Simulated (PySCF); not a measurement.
# One shape, several levels: Br2 (bromine)

We compute a comparison of 4 runs (BHLYP/aug-cc-pVTZ, M06-L/aug-cc-pVTZ, PBE0/aug-cc-pVTZ, SVWN5/aug-cc-pVTZ) of Br2 (bromine). The job is set up through a Python script.

The results are computed with PySCF 2.14.0.

1 further run of the same task is left out (set aside as unsound or not needed).

**Experimental background.**

Measured properties of the free Br₂ molecule

All values concern gaseous Br₂, and all except those from [15] are compiled in reference works. The equilibrium bond length of the ground state, from molecular spectroscopy, is 228.10 pm [2]. The rotational constants are Bₑ = 0.082107 cm⁻¹ and B₀ = 0.081948 cm⁻¹ [6]. For ⁷⁹Br₂ the harmonic wavenumber ωₑ is 325.321 cm⁻¹ from molecular spectroscopy [2] and 325.26 ± 0.1 cm⁻¹ from resonance Raman scattering of the gas [7]. Another compiled harmonic value is 323.2 cm⁻¹ [8]. The isotopologue matters at this level, since ωₑ of ⁷⁹Br⁸¹Br lies about 2 cm⁻¹ below that of ⁷⁹Br₂.

The spectroscopic dissociation energy D₀ is 1.9707 eV [2]. Spin-orbit coupling stabilises the separated atoms more than the molecule and lowers this energy by roughly 0.3 eV, which is decisive for a calculation that omits it; zero-point motion takes off a further 0.02 eV. At 298 K the bond dissociation energy is given as 46.1 kcal/mol [1] and 193 kJ/mol [3], which agree after conversion.

The formation enthalpy of the gas is 30.91 kJ/mol at 298 K, relative to liquid bromine [4], and 10.922 ± 0.03 kcal/mol at 0 K [5], where the stable element is solid. Both therefore include the cohesion of a condensed phase.

The first ionisation potential is 10.52 eV [12], and the average dipole polarizability is 7.02 × 10⁻²⁴ cm³ [11].

Two Rydberg states were reached from the ground state by (2+1) REMPI in a supersonic jet in helium, at a rotational temperature of about 25 K. The v = 1 level of [²Π₁/₂]c 5d; 0g⁺ was excited at a two-photon energy of about 81405 cm⁻¹ [15]. For the v = 2 level of [²Π₃/₂]c 6d; 0g⁺ the one-photon energy was 40666.5 cm⁻¹ [15], and the transition takes two such photons. These are energies of single vibronic levels, not vertical excitation energies.

Two other bond lengths are 2.284 Å [10] and an average length of 2.286 Å [9]; the equilibrium length above is the one to compare with a calculated energy minimum.

The electron affinity is less certain. It is given as 2.6 eV [14] and 2.53 eV [13], the latter an older value that later measurements place slightly lower.

An absorption maximum of 483 nm is given for ⁷⁹Br₂ [7]. It belongs to the ³Π(0u⁺) component and is not the maximum of the visible band as a whole, which lies near 415 nm.

Sources

[1] a printed reference work, on bond dissociation energies of gaseous molecules
[2] a printed reference work, on vibration-rotation spectra and constants of diatomic molecules
[3] a printed reference work, on chemical bond energies of small molecules
[4] a printed reference work, on standard thermodynamic data and third law
[5] a printed reference work, on enthalpies of formation of small gas molecules
[6] a printed reference work, on rotational constants and moments of inertia of molecules
[7] a printed reference work, on resonance Raman spectroscopy of diatomic species
[8] a printed reference work, on vibrational spectra and constants of diatomic molecules
[9] a printed reference work, on bond lengths and bond energies of small molecules
[10] a printed reference work, on preparation and properties of halogen fluorides
[11] a printed reference work, on average electric dipole polarizabilities of molecules
[12] a printed reference work, on ionic radii, ionisation potentials and electron affinities
[13] a printed reference work, on electron affinities and ionization energies of molecules
[14] a printed reference work, on molecular dipole moments, polarizabilities and electron affinities
[15] "Predissociation Dynamics of Br2 in the [2Π1/2]c5d; 0g+ and [2Π3/2]c6d; 0g+ Rydberg States by Velocity Map Imaging Study" (2022, doi:10.1021/acsomega.2c02921)

The runs below aren't set against these values.

### 1 The structure to begin with

Br2: 2 atoms, total charge 0, spin state singlet. As SMILES, `BrBr`. The Br1–Br2 distance was set to 2.966 Å, away from the relaxed value.

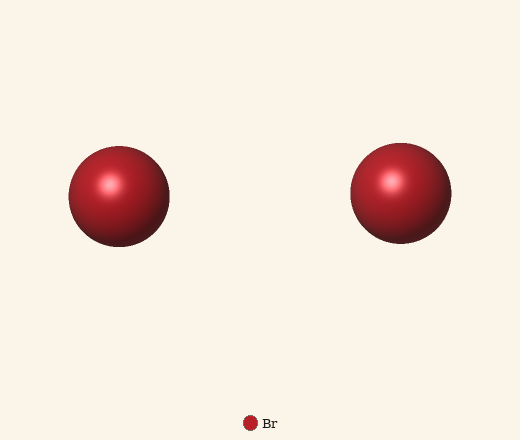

Viewed from a chosen angle; bromine red.

### 2 A single-point energy at BHLYP/aug-cc-pVTZ (run 1)

File job.py:

```python
from pyscf import gto, dft

molecule = gto.M(
    atom='''
Br     2.942245    -0.983973     1.507495
Br    -1.838930     0.614992    -0.942199
''',
    max_memory=1860,
    verbose=4,
    unit='bohr',
    basis='aug-cc-pvtz',
)

calc0 = dft.RKS(molecule, xc='bhandhlyp')
calc0.conv_tol = 1e-10
calc0.grids.level = 5
calc0.kernel()
if not calc0.converged:
    calc0 = calc0.newton().run(calc0.mo_coeff, calc0.mo_occ)

e_tot = calc0.e_tot
print(f'total energy: {e_tot:.8f} hartree')
```

The run is started by

```sh
$ OMP_NUM_THREADS=1 python job.py
```

Log:

```text
PySCF version 2.14.0

[INPUT] num. atoms = 2
[INPUT] num. electrons = 70
[INPUT] charge = 0
[INPUT] spin (= nelec alpha-beta = 2S) = 0
[INPUT] symmetry False subgroup None
[INPUT] Mole.unit = bohr
[INPUT] Symbol           X                Y                Z      unit          X                Y                Z       unit  Magmom
[INPUT]  1 Br     1.556969002943  -0.520696087761   0.797731999576 AA    2.942245000000  -0.983973000000   1.507495000000 Bohr   0.0
[INPUT]  2 Br    -0.973119848477   0.325439751298  -0.498590238952 AA   -1.838930000000   0.614992000000  -0.942199000000 Bohr   0.0

nuclear repulsion = 218.550342926003
number of shells = 28
number of NR pGTOs = 254
number of NR cGTOs = 118
basis = aug-cc-pvtz
ecp = {}

[... 49 lines left out ...]
converged SCF energy = -5148.31782396355
total energy: -5148.31782396 hartree
```

Run time: 18 s. Hardware: 1 thread of Intel Xeon at 2.70GHz, shared host; peak memory 0.62 GiB.

### 3 A single-point energy at M06-L/aug-cc-pVTZ (run 2)

File job.py:

```python
from pyscf import gto, dft

mol = gto.Mole()
mol.atom = '''
Br     2.942245    -0.983973     1.507495
Br    -1.838930     0.614992    -0.942199
'''
mol.spin = 0
mol.unit = 'bohr'
mol.basis = 'aug-cc-pvtz'
mol.verbose = 3
mol.max_memory = 1860
mol.build()

ks = dft.RKS(mol, xc='m06-l')
ks.conv_tol = 1e-10
ks.grids.level = 5
ks.kernel()
if not ks.converged:
    ks = ks.newton().run(ks.mo_coeff, ks.mo_occ)

e_final = ks.e_tot
print('E(%s) = %.9f' % ('M06-L', e_final))
```

The run is started by

```sh
$ OMP_NUM_THREADS=1 python job.py
```

Log:

```text
converged SCF energy = -5148.15462589159
E(M06-L) = -5148.154625892
```

Run time: 20 s. Hardware: 1 thread of Intel Xeon at 2.70GHz, shared host; peak memory 0.66 GiB.

Run 3 isn't shown in full; the table further down has it.

### 4 The energy at SVWN5/aug-cc-pVTZ (run 4)

File calc.py:

```python
from pyscf import gto, dft

mol = gto.M(
    atom='''
Br     2.942245    -0.983973     1.507495
Br    -1.838930     0.614992    -0.942199
''',
    charge=0,
    unit='bohr',
    basis='aug-cc-pvtz',
    max_memory=1860,
    verbose=3,
)

mf = dft.RKS(mol)
mf.xc = 'svwn'
mf.conv_tol = 1e-10
mf.grids.level = 5
mf.kernel()
if not mf.converged:
    mf = mf.newton().run(mf.mo_coeff, mf.mo_occ)

e_final = mf.e_tot
print('E(%s) = %.9f' % ('SVWN5', e_final))
```

The run is started by

```sh
$ OMP_NUM_THREADS=1 python calc.py
```

Log:

```text
converged SCF energy = -5141.25209148532
E(SVWN5) = -5141.252091485
```

It took 14 s on 1 thread of Intel Xeon at 2.70GHz, shared host; peak memory 0.44 GiB.

### 5 All runs side by side

```csv
run,level,energy (Eh),dipole moment (D),HOMO energy (eV),LUMO energy (eV),wall time
1,BHLYP/aug-cc-pVTZ,-5148.317824,0.00,-10.06,-5.58,18 s
2,M06-L/aug-cc-pVTZ,-5148.154626,0.00,-7.67,-6.79,20 s
3,PBE0/aug-cc-pVTZ,-5147.742365,0.00,-8.87,-6.43,19 s
4,SVWN5/aug-cc-pVTZ,-5141.252091,0.00,-7.67,-7.35,14 s
```

### 6 What came out

| quantity | value |
| --- | --- |
| run 4: total energy | -5141.25209 Eh |
| run 4: dipole moment | 0.00 D |
| run 4: HOMO energy | -7.67 eV |
| run 4: LUMO energy | -7.35 eV |
| run 4: HOMO–LUMO gap | 0.32 eV |

What this shows: The HOMO–LUMO gap runs from 0.32 eV (SVWN5/aug-cc-pVTZ) to 4.48 eV (BHLYP/aug-cc-pVTZ). Totals of different functionals can't be ranked against each other. All runs together took 69 s, the longest 20 s.
